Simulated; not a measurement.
**An interface of HgTe on CdTe**

This session takes CdTe and sets out to relax bulk HgTe, strain HgTe to the base's plane, then build the interface, and read its line-up and energy.

The COD entry's cell or inner coordinates are ideal or old and differ from later refinements, so a difference from it is no clean test against experiment.

Program: an electronic-structure code. Level of theory: DFT r2SCAN, scalar-relativistic, plane waves, PAW. These are calculated values, not measurements.

1 further run of the same task is left out (set aside as unsound or not needed).

**What was measured.**

All values refer to zinc-blende HgTe, a semimetal with inverted band order.

Terahertz cyclotron resonance, measured in transmission at 40 K on epitaxial films between $\mathrm{Cd_{0.6}Hg_{0.4}Te}$ layers, gives masses of surface states, not of bulk band edges. For the bottom surface they are $0.043\,m_0$ in a partially relaxed 200 nm (013) film, $0.038\,m_0$ in a fully strained 80 nm (013) film and $0.030\,m_0$ in a fully strained 80 nm (001) film [1]. The top surface of the 200 nm film gives $0.031\,m_0$ [1]. Because the mass of a linearly dispersing state grows with the Fermi energy, differing carrier densities may explain part of this spread.

Magnetotransport and capacitance at 0.2 K on a 200 nm (013) film, strained to about 60% of full matching with CdTe, lead to an indirect bulk gap of about 3 meV, a rough estimate scaled from the gap of fully strained films [5]. This gap is a product of strain; unstrained cubic HgTe has none, since the $\Gamma_8$ states are degenerate at the zone centre.

Angle-resolved photoemission on a strained (001) film on CdTe places the conduction-band bottom about 50 meV below the Fermi level at room temperature, whereas at 40 K the band is not seen below that level [4]. The energy is therefore a band position relative to a temperature-dependent Fermi level, not a gap. The Hg $5d_{5/2}$ level has a total width of about 1 eV, which the source, supported by theory, takes as evidence of marked $p$–$d$ hybridization [4].

For the band edges at $\Gamma$, experimental values quoted from earlier work are $E(\Gamma_6)-E(\Gamma_8)=-0.29$ and $-0.30$ eV, and a spin-orbit splitting $E(\Gamma_8)-E(\Gamma_7)=0.91$ eV [2], [3]. This splitting is smaller than the value of roughly 1.1 eV that is common in band models. Warming raises $\Gamma_6$ relative to $\Gamma_8$, so the inversion weakens with temperature and a static calculation is best compared with low-temperature data.

Raman spectroscopy, also quoted from earlier work, puts the zone-centre transverse optical mode at $116\ \mathrm{cm^{-1}}$ [2], [3]. The quoted experimental elastic constants are $C_{11}=59.7$, $C_{12}=41.5$ and $C_{44}=22.6$ GPa [2], [3]; the first two lie above the commonly tabulated room-temperature values of roughly 54 and 37 GPa.

Thermopower measurements at 290 K on an n-type sintered polycrystal with $3.5\times10^{17}$ carriers per $\mathrm{cm^3}$ give $-136\ \mathrm{\mu V/K}$, against $-91\ \mathrm{\mu V/K}$ quoted for a p-type sample [2], [3]. Before annealing, the sintered disk had a density of $7.98\pm0.17\ \mathrm{g/cm^3}$, slightly below the fully dense value [2], [3]; it is not a precise test of the cell volume.

Sources

[1] "Cyclotron resonance induced photogalvanic effect in surface states of 200 nm thick strained HgTe films" (2019, arXiv:1902.02972)
[2] "Semi-metals as potential thermoelectric materials: case of HgTe" (2018, arXiv:1801.04324)
[3] "Semi-metals as potential thermoelectric materials" (2018, doi:10.1038/s41598-018-28043-3)
[4] "Topological band inversion in HgTe(001): surface and bulk signatures from photoemission" (2022, arXiv:2212.05425)
[5] "Topological surface states in thick partially relaxed HgTe film" (2018, arXiv:1811.03385)

Compared below:

A printed reference work, data compilation reports, for a bulk crystal of HgTe at 300 K: lattice constant a 6.4623 Å.

How close the calculation comes is told below.

## (1) The system as given

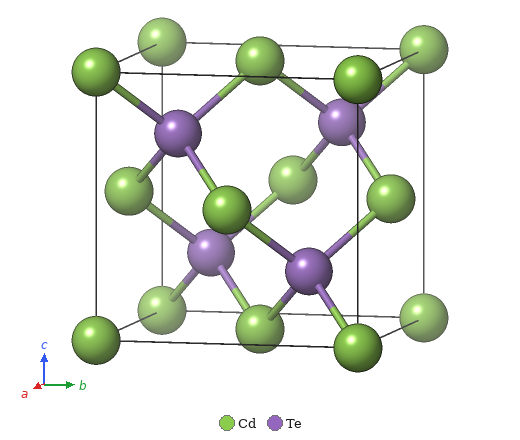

The starting structure, seen slightly off an axis (cadmium green, tellurium purple). Atoms on the faces are drawn again on the opposite ones. The cell drawn here is the conventional one.

Coordinates:

```cif
data_structure
_symmetry_space_group_name_H-M 'P 1'
_symmetry_Int_Tables_number 1
_cell_length_a 4.6356
_cell_length_b 4.6356
_cell_length_c 4.6356
_cell_angle_alpha 60.000
_cell_angle_beta 60.000
_cell_angle_gamma 60.000
_cell_volume 70.44
loop_
_atom_site_label
_atom_site_type_symbol
_atom_site_fract_x
_atom_site_fract_y
_atom_site_fract_z
_atom_site_occupancy
Cd1 Cd 0.00000 0.00000 0.00000 1
Te1 Te 0.75000 0.75000 0.75000 1
```

It is the result of an earlier relaxation at this level (volume 35.22 Å³/atom; gap on the mesh: 1.17 eV).

## (2) The film's bulk: HgTe

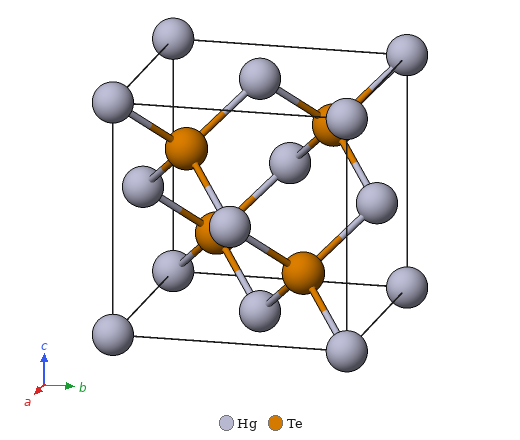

Bulk HgTe as given (mercury light grey, tellurium orange).

## (3) Probe: one point at the start (HgTe)

Contents of input.yaml:

```yaml
crystal:
  lattice:
    - [0.0, -3.2235, -3.2235]
    - [3.2235, 0.0, -3.2235]
    - [3.2235, -3.2235, 0.0]
  atoms:
    - { symbol: Hg, position: [0.0, 0.0, 0.0] }
    - { symbol: Te, position: [0.75, 0.75, 0.75] }
basis:
  ecutwfc: 500
kpoints:
  mp_grid: { grid: [6, 6, 6] }
hamiltonian:
  xc: r2scan
scf:
  occupations: { method: gaussian, width: 0.1 }
output:
  forces: true
  stress: true
  eigenvalues: true
```

On the command line:

```
$ dft run input.yaml --threads 4 --pin off --max-ram 10240MiB --backend cpu --events-out ev --progress --plain --runs-dir out
```

Output (excerpt; [...] marks lines left out):

```text
[...]
SCF converged after 6 iterations
Free energy (F): -20823.001005 eV
[...]
E sigma→0 (E₀):  -20823.000648 eV
Entropy (-TS):   -0.000714 eV (-0.357 meV/atom)
Fermi energy:    8.666449 eV
[...]
--- Forces (eV/Å), atoms counted from 1 ---
  atom   1  Hg    -0.00000000     0.00000000     0.00000000
  atom   2  Te     0.00000000     0.00000000     0.00000000
[...]
--- Stress (GPa, compression-positive) ---
        2.767349      -0.000000       0.000000
       -0.000000       2.767349       0.000000
       -0.000000       0.000000       2.767349
  P = ⅓ Tr σ = 2.7673 GPa (27.673 kbar)
--- Band table (eV; the first three rows and the last of 16) ---
  k-point 0: bands = ["-108.6545", "-56.4988", "-56.4988", "-56.4988", "-28.9493", "-28.9493", "-28.9493", "-28.9379", "-28.9379", "-3.8212", "0.9284", "0.9284", "0.9284", "1.5065", "1.5065", "8.2549", "8.6360", "8.6360", "8.6360", "13.2039", "13.2039", "13.2039"]
[...]
```

Run time: 1.9 s. Hardware: 4 threads of Arm Neoverse V1, shared host; peak memory 0.54 GiB.

Read-out: pressure 2.8 GPa, largest force 0.00 eV/Å, gap on this mesh none (metal). By this gap the next run takes a mesh of 12×12×12.

(Continued in part 2 of 4.)
